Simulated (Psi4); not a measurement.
**BF3 (boron trifluoride) at wB97M-V/aug-cc-pVDZ**

What is the vertical ionisation energy of BF3 (boron trifluoride) at wB97M-V/aug-cc-pVDZ? 

The calculation is run with Psi4 1.11.

2 further runs of the same task are left out: 1 that didn't finish, 1 set aside as unsound or not needed.

**What is known from experiment.**

Boron trifluoride is a planar molecule of $D_{3h}$ symmetry. A compiled B–F distance, obtained from electron diffraction and infrared data, is $1.313$ Å [8].

Compiled vibrational fundamentals for the isotopologue $^{10}$BF$_3$ are $888\ \mathrm{cm^{-1}}$ for $\nu_1$ ($A_1'$), $718\ \mathrm{cm^{-1}}$ for $\nu_2$ ($A_2''$), $1505\ \mathrm{cm^{-1}}$ for $\nu_3$ ($E'$) and $482\ \mathrm{cm^{-1}}$ for $\nu_4$ ($E'$) [6]. In absolute terms the boron mass matters most for $\nu_3$, which lies some $50\ \mathrm{cm^{-1}}$ lower in the more abundant $^{11}$BF$_3$, whereas $\nu_1$ leaves the boron atom at rest and is almost unaffected. Compared with a static calculation, vibrational averaging lengthens the bond by a few thousandths of an ångström, and anharmonicity places the fundamentals about 1–2 % below the harmonic wavenumbers.

The compiled enthalpy of formation of the gas from the elements is $-271.082\ \mathrm{kcal\,mol^{-1}}$ at 0 K [1] and $-1135.95 \pm 0.8\ \mathrm{kJ\,mol^{-1}}$ at 298.15 K [2]. The standard molar entropy of the gas at 298.15 K is given as $254.12\ \mathrm{J\,mol^{-1}\,K^{-1}}$ [5].

Compiled ionisation energies from ultraviolet photoelectron spectroscopy cover four bands. The first, assigned to $1a_2'$, has an adiabatic energy of $15.57 \pm 0.02$ eV and a vertical energy of $15.95 \pm 0.02$ eV [4]. In the same order, the values are $16.30 \pm 0.01$ and $16.67 \pm 0.01$ eV for $1e''$, $16.92 \pm 0.01$ and $17.14 \pm 0.01$ eV for $3e'$, and $18.98 \pm 0.01$ and $19.13 \pm 0.02$ eV for $1a_2''$ [4]. The assignment of the first three bands is disputed: another study gives them to $3e'$, $1a_2'$ and $1e''$, in that order [4]. The gap between adiabatic and vertical energies narrows from $0.38$ eV in the first band to $0.15$ eV in the last.

Vacuum-ultraviolet absorption was measured with synchrotron radiation on gas enriched in $^{10}$B, at pressures up to 101 kPa; the uncertainty of $\pm 0.25$ nm on each peak reflects the spectrometer resolution [3]. The absorption in this range is very weak. Peaks occur at $137.88$, $139.41$ and $140.76$ nm in one band, and at $154.56$, $157.37$ and $159.95$ nm in a second [3]. A third band has peaks at $193.97$, $195.59$, $197.04$, $198.62$, $200.16$, $201.70$ and $203.37$ nm, tentatively read as a vibrational series of a transition that changes the molecular symmetry [3]. Neighbouring peaks in this band are about $0.05$ eV apart; if the reading is right, they mark vibronic levels, and no single one gives the vertical excitation energy. At shorter wavelengths, earlier work quoted in the same paper found its longest-wavelength distinctive feature at 95 nm, with a peak cross section of 45 Mb [3].

The compiled average dipole polarizability of the ground state is $3.31 \times 10^{-24}\ \mathrm{cm^3}$ [7]. This is well above the usual electronic polarizability, about $2.4 \times 10^{-24}\ \mathrm{cm^3}$, and is unsuited to comparison with a purely electronic result.

Compiled nuclear magnetic resonance data give a $^{19}$F shift of $-131$ ppm relative to CFCl$_3$, a $^{11}$B shift of $10$ ppm relative to Et$_2$O·BF$_3$, and a one-bond $^{11}$B–$^{19}$F coupling of $15$ Hz [9].

Sources

[1] a printed reference work, on thermochemical data of barium, beryllium, bismuth, boron compounds
[2] a printed reference work, on standard thermochemical values of elements and compounds
[3] "High-resolution, vacuum-ultraviolet absorption spectrum of boron trifluoride" (2014, arXiv:1410.4737)
[4] a printed reference work, on ultraviolet photoelectron ionization energies of small molecules
[5] a printed reference work, on thermodynamic functions of common elements and compounds
[6] a printed reference work, on vibrational frequencies of planar XY3 molecules and ions
[7] a printed reference work, on average electric dipole polarizabilities of molecules
[8] a printed reference work, on gas-phase structures of small inorganic molecules
[9] a printed reference work, on NMR chemical shifts and coupling constants of heteronuclei

This is context; the session makes no direct comparison.

## Step 1: Starting point

The species is BF3 (4 atoms), meant as a singlet with charge 0. SMILES: `FB(F)F`. The shape is that of a PBE0-D4/def2-TZVP optimisation.

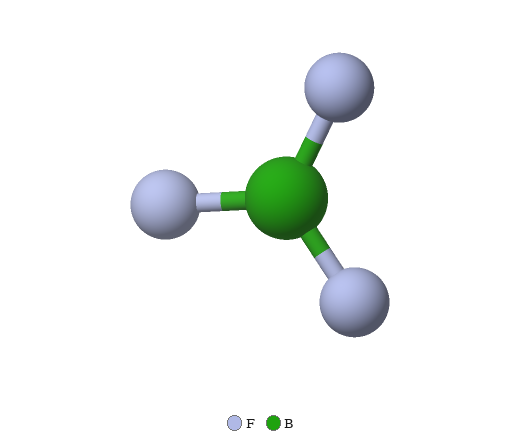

Viewed from a chosen angle; fluorine light blue, boron green.

## Step 2: The energy at wB97M-V/aug-cc-pVDZ

File bf3.xyz:

```xyz
4
BF3
F      0.543870     0.210740     1.174280
B      0.000020     0.000000     0.000010
F     -0.265170    -1.223510    -0.389620
F     -0.278730     1.012770    -0.784660
```

File bf3_ase.py:

```python
import numpy as np
from ase.calculators.psi4 import Psi4
from ase.io import read

a = read('bf3.xyz')
calc = Psi4(atoms=a, method='wb97m-v', basis='aug-cc-pVDZ', memory='2200MB', num_threads=1, charge=0, multiplicity=1, label='bf3')
calc.psi4.set_options({'puream': True, 'e_convergence': 1e-09, 'd_convergence': 1e-08, 'scf_type': 'pk', 'dft_radial_points': 99, 'dft_spherical_points': 590})
a.calc = calc

print(f'energy: {a.get_potential_energy():.6f} eV')
```

Command:

```console
$ python bf3_ase.py
```

bf3.dat:

```text
[...]
  Running in c1 symmetry.
[...]
  Nuclear repulsion =  111.109146270774374
[...]
  Multiplicity = 1
[...]
  Nalpha       = 16
  Nbeta        = 16
[...]
    Number of basis functions: 92
[...]
   @RKS iter   1:  -324.42759001965726   -6.70799e-01   5.87046e-03 ADIIS/DIIS
[...]
   @RKS iter   9:  -324.52042114828157   -6.82121e-13   7.19106e-09 DIIS
[...]
    Orbital Energies [Eh]
    ---------------------
    Doubly Occupied:
       1A    -24.971966     2A    -24.971949     3A    -24.971943
       4A     -7.089626     5A     -1.422538     6A     -1.383382
       7A     -1.383373     8A     -0.739016     9A     -0.698132
      10A     -0.698127    11A     -0.658001    12A     -0.587373
      13A     -0.587371    14A     -0.577189    15A     -0.577183
      16A     -0.545971
[...]
  @RKS Final Energy:  -324.52042114828157
   => Energetics <=
    Nuclear Repulsion Energy =            111.1091462707743744
    One-Electron Energy =                -671.1953190553047079
    Two-Electron Energy =                 261.5038932546159458
    DFT Exchange-Correlation Energy =     -26.0723148718785609
    Empirical Dispersion Energy =           0.0000000000000000
    VV10 Nonlocal Energy =                  0.1341732535114324
    Total Energy =                       -324.5204211482815708
[...]
 Multipole Moments:
 ------------------------------------------------------------------------------------
     Multipole            Electronic (a.u.)      Nuclear  (a.u.)        Total (a.u.)
 ------------------------------------------------------------------------------------
 L = 1.  Multiply by 2.5417464519 to convert [e a0] to [Debye]
 Dipole X            :          0.0000716           -0.0000102            0.0000613
 Dipole Y            :         -0.0000020            0.0000000           -0.0000020
 Dipole Z            :          0.0000405           -0.0000034            0.0000371
 Magnitude           :                                                    0.0000717
[...]
```

On the terminal:

```text
energy: -8830.650453 eV
```

Run time: 1.7 min. Hardware: 1 thread of Intel Xeon at 2.50GHz (Skylake/Cascade Lake), shared host; peak memory 1.2 GiB.

## Step 3: The doublet cation at the same level

File run.py:

```python
import psi4

psi4.set_memory(2200000000)
psi4.set_num_threads(1)
psi4.set_output_file('output.dat', False)

m = psi4.geometry("""
1 2
F
B 1 1.311142
F 2 1.31115 1 120.00173
F 2 1.311149 1 120.00116 3 179.99649
symmetry c1
""")

psi4.set_options({
    'basis': 'aug-cc-pVDZ',
    'reference': 'uks',
    'puream': True,
    'e_convergence': 1e-09,
    'd_convergence': 1e-08,
    'scf_type': 'pk',
    'dft_radial_points': 99,
    'dft_spherical_points': 590,
    'maxiter': 100,
})

e_tot = psi4.energy('wb97m-v')
print(f'total energy {e_tot:.8f} hartree = {e_tot * 27.211386:.5f} eV')
```

Command:

```console
$ python run.py
```

output.dat:

```text
[...]
  Running in c1 symmetry.
[...]
  Nuclear repulsion =  111.109151371812246
[...]
  Multiplicity = 2
[...]
  Nalpha       = 16
  Nbeta        = 15
[...]
    Number of basis functions: 92
[...]
   @UKS iter   1:  -323.91472887867377   -1.57938e-01   2.86618e-03 ADIIS/DIIS
[...]
   @UKS iter  10:  -323.94669081102035   -4.41105e-11   6.28624e-09 DIIS
[...]
   @S^2 Observed:                7.563897340E-01
[...]
    Orbital Energies [Eh]
    ---------------------
    Alpha Occupied:
       1A    -25.355477     2A    -25.355458     3A    -25.355439
       4A     -7.433469     5A     -1.783061     6A     -1.745881
       7A     -1.745871     8A     -1.081787     9A     -1.049724
      10A     -1.049722    11A     -0.996243    12A     -0.954138
      13A     -0.954128    14A     -0.925717    15A     -0.924579
      16A     -0.924567
    Alpha Virtual:
      17A     -0.198459    18A     -0.183302    19A     -0.105250
      20A     -0.105249    21A     -0.098882    22A     -0.051943
      23A     -0.003799    24A     -0.003797    25A      0.030613
[...]
  @UKS Final Energy:  -323.94669081102035
   => Energetics <=
    Nuclear Repulsion Energy =            111.1091513718122457
    One-Electron Energy =                -659.9763327539887996
    Two-Electron Energy =                 250.5765976288425350
    DFT Exchange-Correlation Energy =     -25.7871912181362646
    Empirical Dispersion Energy =           0.0000000000000000
    VV10 Nonlocal Energy =                  0.1310841604499759
    Total Energy =                       -323.9466908110203462
[...]
 Multipole Moments:
 ------------------------------------------------------------------------------------
     Multipole            Electronic (a.u.)      Nuclear  (a.u.)        Total (a.u.)
 ------------------------------------------------------------------------------------
 L = 1.  Multiply by 2.5417464519 to convert [e a0] to [Debye]
 Dipole X            :         -0.0000509            0.0000079           -0.0000430
 Dipole Y            :          0.0000347            0.0000006            0.0000354
 Dipole Z            :          0.0000661            0.0000074            0.0000734
 Magnitude           :                                                    0.0000922
[...]
```

Standard output:

```text
total energy -323.94669081 hartree = -8815.03845 eV
```

It took 2.2 min on 1 thread of Intel Xeon at 2.50GHz (Skylake/Cascade Lake), shared host; peak memory 1.1 GiB.

## Step 4: Summary of results

At wB97M-V/aug-cc-pVDZ:

```
                                          quantity          value
                         singlet BF3: total energy  -324.52042 Eh
                        singlet BF3: dipole moment         0.00 D
                          singlet BF3: HOMO energy      -14.86 eV
                          singlet BF3: LUMO energy        0.50 eV
                        singlet BF3: HOMO–LUMO gap       15.36 eV
                      doublet cation: total energy  -323.94669 Eh
doublet cation: HOMO energy (highest over α and β)      -23.73 eV
 doublet cation: LUMO energy (lowest over α and β)      -16.40 eV
                              doublet cation: ⟨S²⟩          0.756
vertical ionisation energy (to the doublet cation)      15.612 eV
```

In words: The vertical ionisation energy comes to 15.61 eV (1506 kJ/mol). −ε(HOMO) before ionisation, 14.86 eV, is 0.76 eV below this ionisation energy.
